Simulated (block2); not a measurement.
# HNO2 (nitrous acid): DMRG/ANO-RCC-MB

What is the vertical ionisation energy of HNO2 (nitrous acid) at DMRG/ANO-RCC-MB? 

The results are computed with block2 0.5.4.

5 further runs of the same task are left out: 2 that didn't finish, 3 set aside as unsound or not needed.

**Experimental background.**

Nitrous acid has planar trans and cis conformers, which need separate calculations. For the ideal gas at 0 K, a reference work gives formation enthalpies from the elements of $-17.37 \pm 0.32$ kcal/mol (trans) and $-16.85 \pm 0.32$ kcal/mol (cis) [1]. Another compilation gives $-78.66$ and $-76.57$ kJ/mol, respectively, for the gas [2]; these fit room temperature rather than 0 K, since the thermal shift makes the formation enthalpy more negative by roughly 6 kJ/mol. Both place trans lower, by $0.52$ kcal/mol [1] and $2.09$ kJ/mol [2]. Zero-point energy makes the 0 K formation enthalpies less negative than static reaction energies, by roughly 5 kcal/mol. The total dipole moment of the gas-phase cis conformer is compiled as $1.423$ D [4].

Infrared spectra were taken at 11 K in solid argon, on material sublimed from electron-irradiated ice and redeposited with the argon; both conformers were identified by comparison with literature band positions [3]. The trans lines include the O–H stretch at $3568.4$ cm$^{-1}$, the N=O stretch at $1688.1$ cm$^{-1}$ and, as the lower member of a close pair, the N–O–H bend at $1263.8$ cm$^{-1}$ [3]. For cis, the N=O stretch lies at $1632.8$ cm$^{-1}$ and the N–O stretch at $850.2$ cm$^{-1}$ [3]. These are anharmonic fundamentals of a molecule held in a matrix. A harmonic calculation should place the O–H stretch higher, by roughly 200 cm$^{-1}$, mostly through anharmonicity, with a smaller contribution from the lowering of this mode by argon.

Sources

[1] a printed reference work, on enthalpies of formation of small gas molecules
[2] a printed reference work, on thermochemical data and chemical exergy of inorganic compounds
[3] "VIZSLA -- Versatile Ice Zigzag Sublimation Setup for Laboratory Astrochemistry" (2021, arXiv:2107.00445)
[4] a printed reference work, on electric dipole moments of small molecules

The runs below aren't set against these values.

## (1) Starting point

The species is HNO2 (4 atoms), meant as a singlet with charge 0. SMILES: `O=NO`. The coordinates come from a PBE0-D4/def2-TZVP relaxation.

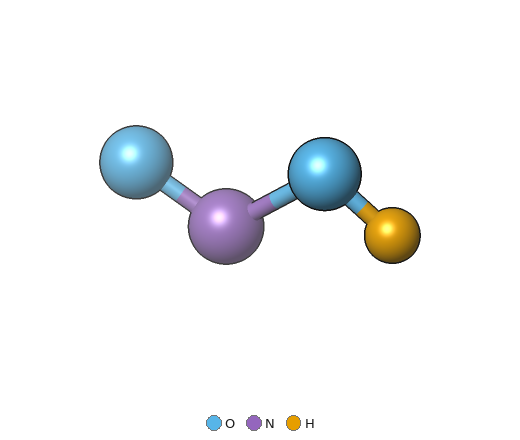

The structure, seen from a chosen angle (oxygen blue, nitrogen purple, hydrogen amber).

## (2) A single-point energy at DMRG/ANO-RCC-MB

Contents of prepare.py:

```python
from pyscf import ao2mo, cc, dft, gto, mcscf, mp, scf
from pyscf.tools import fcidump

geom = [
    ("O", (0.413650, 0.047230, 1.437260)),
    ("N", (0.320150, -0.419400, 0.377370)),
    ("O", (-0.362650, 0.434660, -0.492650)),
    ("H", (-0.371140, -0.062490, -1.321980)),
]
mol = gto.M(
    atom=geom,
    basis="ano-rcc-mb",
    spin=0,
    verbose=3,
    max_memory=2000,
)
print("basis functions: %d" % (mol.nao))
mf = scf.RHF(mol)
mf.conv_tol = 1e-10
mf.max_cycle = 200
mf.kernel()
if not mf.converged:
    mf = mf.newton().run(mf.mo_coeff, mf.mo_occ)
print("E(HF): %.10f" % (mf.e_tot))
ref = mf
pt = mp.MP2(ref, frozen=3).run()
mycc = cc.CCSD(ref, frozen=3)
mycc.max_cycle = 150
mycc.kernel()
print("E(MP2): %.10f" % (pt.e_tot))
if mycc.converged:
    print("E(CCSD): %.10f" % (mycc.e_tot))
    print("CCSD(T) total energy: %.10f" % (mycc.e_tot + mycc.ccsd_t()))
    print(f"T1 diagnostic: {mycc.get_t1_diagnostic():.4f}")
ks = dft.RKS(mol, xc="revpbe").set(conv_tol=1e-9, verbose=3).run()
if ks.converged:
    print(f"E(revPBE): {ks.e_tot:.8f}")
ks = dft.RKS(mol, xc="m062x").set(conv_tol=1e-9, verbose=3).run()
if ks.converged:
    print("E(M06-2X): %.8f" % (ks.e_tot))
ks = dft.RKS(mol, xc="r2scan").set(conv_tol=1e-9, verbose=3).run()
if ks.converged:
    print(f"E(r2SCAN): {ks.e_tot:.8f}")
occ_no, mo = mcscf.addons.make_natural_orbitals(cc.CCSD(mf, frozen=3).run())
mf.mo_coeff = mo
cas = mcscf.CASCI(mf, 13, 18)
h1, ecore = cas.get_h1eff()
fcidump.from_integrals("FCIDUMP", h1, cas.get_h2eff(), 13, 18, nuc=ecore, ms=0)
ci = mcscf.CASCI(mf, 13, (9, 9))
ci.fix_spin_(ss=0)
ci.fcisolver.conv_tol = 1e-10
ci.fcisolver.max_cycle = 200
ci.kernel()
print(f"FCI energy: {ci.e_tot:.10f}")
```

Contents of dmrg.conf:

```
sym c1
orbitals FCIDUMP
nelec 18
spin 0
irrep 1
occ 2 2 2 2 2 2 2 2 2 0 0 0 0
cbias 0.3
schedule
0 25 1E-08 1E-04
3 50 1E-08 1E-04
5 100 1E-08 1E-05
8 100 1E-09 0.0
end
maxiter 14
sweep_tol 1E-06
fiedler
mem 2g
num_thrds 1
prefix ./tmp
outputlevel 2
onepdm
```

Launch:

```
$ python prepare.py && block2main dmrg.conf
```

Log:

```text
$ python prepare.py
basis functions: 16
converged SCF energy = -204.398842972977
E(HF): -204.3988429730
E(RMP2) = -204.548718436551  E_corr = -0.149875463573716
E(SCS-RMP2) = -204.55212680351  E_corr = -0.153283830533285
E(CCSD) = -204.5738535248479  E_corr = -0.1750105518708567
E(MP2): -204.5487184366
E(CCSD): -204.5738535248
CCSD(T) correction = -0.00617781729177054
CCSD(T) total energy: -204.5800313421
T1 diagnostic: 0.0189
converged SCF energy = -205.450498645892
E(revPBE): -205.45049865
converged SCF energy = -205.405085539365
E(M06-2X): -205.40508554
converged SCF energy = -205.394812235254
E(r2SCAN): -205.39481224
E(CCSD) = -204.5738535248479  E_corr = -0.1750105518708567
CASCI E = -204.582197562072  E(CI) = -81.4813790271227  S^2 = 0.0000000
FCI energy: -204.5821975621

$ block2main dmrg.conf

[... 95 lines left out ...]
 <-- Site =    2-   3 .. Mmps =   25 Ndav =   5 E =   -204.5745142777 Error = 3.39e-05 FLOPS = 9.18e+08 Tdav = 0.00 T = 0.01
[... 42 lines left out ...]
 <-- Site =    1-   2 .. Mmps =   50 Ndav =   1 E =   -204.5809161410 Error = 5.64e-10 FLOPS = 6.64e+08 Tdav = 0.00 T = 0.01
[... 42 lines left out ...]
 <-- Site =    0-   1 .. Mmps =   12 Ndav =   1 E =   -204.5820268098 Error = 1.32e-15 FLOPS = 6.17e+08 Tdav = 0.00 T = 0.01
[... 51 lines left out ...]
 --> Site =    0-   1 .. Mmps =    3 Ndav =   1 E =   -204.5821321243 Error = 0.00e+00 FLOPS = 6.09e+08 Tdav = 0.00 T = 0.00
[... 61 lines left out ...]
 <-- Site =    5-   6 .. Nterms =           15 Error =  0.000000000000/ 0.000000000000 FLOPS = 2.89e+09 Tmult = 0.00 T = 0.01
 <-- Site =    4-   5 .. Nterms =           17 Error =  0.000000000000/ 0.000000000000 FLOPS = 2.83e+09 Tmult = 0.00 T = 0.01
 <-- Site =    3-   4 .. Nterms =           19 Error =  0.000000000000/ 0.000000000000 FLOPS = 2.07e+09 Tmult = 0.00 T = 0.01
 <-- Site =    2-   3 .. Nterms =           21 Error =  0.000000000000/ 0.000000000000 FLOPS = 1.20e+09 Tmult = 0.00 T = 0.01
 <-- Site =    1-   2 .. Nterms =           23 Error =  0.000000000000/ 0.000000000000 FLOPS = 9.46e+08 Tmult = 0.00 T = 0.01
 <-- Site =    0-   1 .. Nterms =           25 Error =  0.000000000000/ 0.000000000000 FLOPS = 6.98e+08 Tmult = 0.00 T = 0.01
[... 7 lines left out ...]
NPDM Sorting | Nsites =    13 | Nmaxops =  2 | DotSite = 2 | SymbolFree = T | Compressed = T | LowMem = F | Mem = 1.32 KB
 Site =     0 ..  T = 0.000
 Site =     1 ..  T = 0.000
 Site =     2 ..  T = 0.000
 Site =     3 ..  T = 0.000
 Site =     4 ..  T = 0.000
 Site =     5 ..  T = 0.000
 Site =     6 ..  T = 0.000
 Site =     7 ..  T = 0.000
 Site =     8 ..  T = 0.000
 Site =     9 ..  T = 0.000
 Site =    10 ..  T = 0.000
 Site =    11 ..  T = 0.000
Ttotal =      0.001

DMRG OCC =   1.998 1.997 1.993 1.978 1.982 1.978 1.972 1.946 1.918 0.115 0.069 0.028 0.026
```

Run time: 37 s. Hardware: 1 thread of Arm Neoverse V1, shared host; peak memory 0.23 GiB.

## (3) The doublet cation: a single-point energy at DMRG/ANO-RCC-MB

Contents of make_fcidump.py:

```python
from pyscf import ao2mo, cc, dft, gto, mcscf, mp, scf
from pyscf.tools import fcidump

geom = """
O      0.413650     0.047230     1.437260
N      0.320150    -0.419400     0.377370
O     -0.362650     0.434660    -0.492650
H     -0.371140    -0.062490    -1.321980
"""
mol = gto.M(
    atom=geom,
    basis="ano-rcc-mb",
    charge=1,
    spin=1,
    verbose=4,
    max_memory=2000,
)
print("nao                      = %d" % (mol.nao))
mf = scf.ROHF(mol)
mf.conv_tol = 1e-10
mf.max_cycle = 200
mf.kernel()
if not mf.converged:
    mf = mf.newton().run(mf.mo_coeff, mf.mo_occ)
print("SCF energy               = %.10f" % (mf.e_tot))
ref = scf.UHF(mol).run(mf.make_rdm1(), conv_tol=1e-10)
pt = mp.MP2(ref, frozen=3).run()
mycc = cc.CCSD(ref, frozen=3)
mycc.max_cycle = 150
mycc.kernel()
print("MP2 total energy         = %.10f" % (pt.e_tot))
if mycc.converged:
    print("CCSD total energy        = %.10f" % (mycc.e_tot))
    print("CCSD(T) total energy     = %.10f" % (mycc.e_tot + mycc.ccsd_t()))
ks = dft.UKS(mol, xc="revpbe").set(conv_tol=1e-9, verbose=3).run(mf.make_rdm1())
if ks.converged:
    print("E(revPBE)                = %.8f" % (ks.e_tot))
ks = dft.UKS(mol, xc="m062x").set(conv_tol=1e-9, verbose=3).run(mf.make_rdm1())
if ks.converged:
    print("E(M06-2X)                = %.8f" % (ks.e_tot))
ks = dft.UKS(mol, xc="r2scan").set(conv_tol=1e-9, verbose=3).run(mf.make_rdm1())
if ks.converged:
    print(f"E(r2SCAN)                = {ks.e_tot:.8f}")
occ_no, mo = mcscf.addons.make_natural_orbitals(mp.MP2(mf.to_uhf(), frozen=3).run())
mf.mo_coeff = mo
cas = mcscf.CASCI(mf, 13, 17)
h1, ecore = cas.get_h1eff()
fcidump.from_integrals("FCIDUMP", h1, cas.get_h2eff(), 13, 17, nuc=ecore, ms=1)
ci = mcscf.CASCI(mf, 13, (9, 8))
ci.fix_spin_(ss=0.75)
ci.fcisolver.conv_tol = 1e-10
ci.fcisolver.max_cycle = 200
ci.kernel()
print(f"exact diagonalisation    = {ci.e_tot:.10f}")
```

Contents of input.conf:

```
sym c1
orbitals FCIDUMP
nelec 17
spin 1
irrep 1
schedule
0 75 1E-07 1E-04
3 112 1E-07 1E-04
5 150 1E-07 1E-05
9 150 1E-08 0.0
end
maxiter 15
sweep_tol 1E-06
fiedler
mem 2g
num_thrds 1
prefix ./tmp
outputlevel 1
onepdm
```

Launch:

```
$ python make_fcidump.py && block2main input.conf
```

Log:

```text
$ python make_fcidump.py

[INPUT] verbose = 4
[INPUT] num. atoms = 4
[INPUT] num. electrons = 23
[INPUT] charge = 1
[INPUT] spin (= nelec alpha-beta = 2S) = 1
[INPUT] symmetry False subgroup None
[INPUT] Mole.unit = angstrom
[INPUT] Symbol           X                Y                Z      unit          X                Y                Z       unit  Magmom
[INPUT]  1 O      0.413650000000   0.047230000000   1.437260000000 AA    0.781685211426   0.089251764863   2.716027769792 Bohr   0.0
[INPUT]  2 N      0.320150000000  -0.419400000000   0.377370000000 AA    0.604995818780  -0.792551136643   0.713125947627 Bohr   0.0
[INPUT]  3 O     -0.362650000000   0.434660000000  -0.492650000000 AA   -0.685309179074   0.821388357303  -0.930973575267 Bohr   0.0
[INPUT]  4 H     -0.371140000000  -0.062490000000  -1.321980000000 AA   -0.701352953871  -0.118088985524  -2.498180142153 Bohr   0.0

[... 61 lines left out ...]
SCF energy               = -203.9384064719
[... 115 lines left out ...]
Init t2, MP2 energy = -0.15774553506285
[... 21 lines left out ...]
MP2 total energy         = -204.1025702166
[... 2 lines left out ...]
CCSD(T) total energy     = -204.1504927772
[... 20 lines left out ...]
converged SCF energy = -204.917804917098  <S^2> = 0.7588979  2S+1 = 2.0088782
[... 26 lines left out ...]
sorting_mo_energy = False
[... 52 lines left out ...]
integral sym error =            0
[... 49 lines left out ...]
DMRG Energy = -204.155187029355062
[... 18 lines left out ...]
Expectation | Direction = backward | BRA bond dimension =  150 | KET bond dimension =  150
Time elapsed =      0.167
NPDM Sorting | Nsites =    13 | Nmaxops =  2 | DotSite = 2 | SymbolFree = T | Compressed = T | LowMem = F | Mem = 1.32 KB
Ttotal =      0.000

DMRG OCC =   1.996 1.985 1.977 1.964 1.953 1.918 1.909 1.893 1.112 0.160 0.080 0.031 0.021
```

Wall time 1.9 min (1 thread of Arm Neoverse V1, shared host); peak memory 0.32 GiB.

## (4) Outcome

Level: DMRG/ANO-RCC-MB, 3 core orbitals frozen.

| quantity | value |
| --- | --- |
| run 1, DMRG/ANO-RCC-MB: total energy | -204.58216 Eh |
| run 1, DMRG/ANO-RCC-MB: T1 diagnostic of the CCSD step | 0.019 |
| doublet cation: total energy | -204.15519 Eh |
| vertical ionisation energy (to the doublet cation) | 11.619 eV |

In words: The vertical ionisation energy comes to 11.62 eV (268 kcal/mol). In a minimal basis such a difference can be off by several eV, whatever the method. The basis (run 1, DMRG/ANO-RCC-MB) was made for a relativistic Hamiltonian, but the run is non-relativistic. The basis (doublet cation) was made for a relativistic Hamiltonian, but the run is non-relativistic.
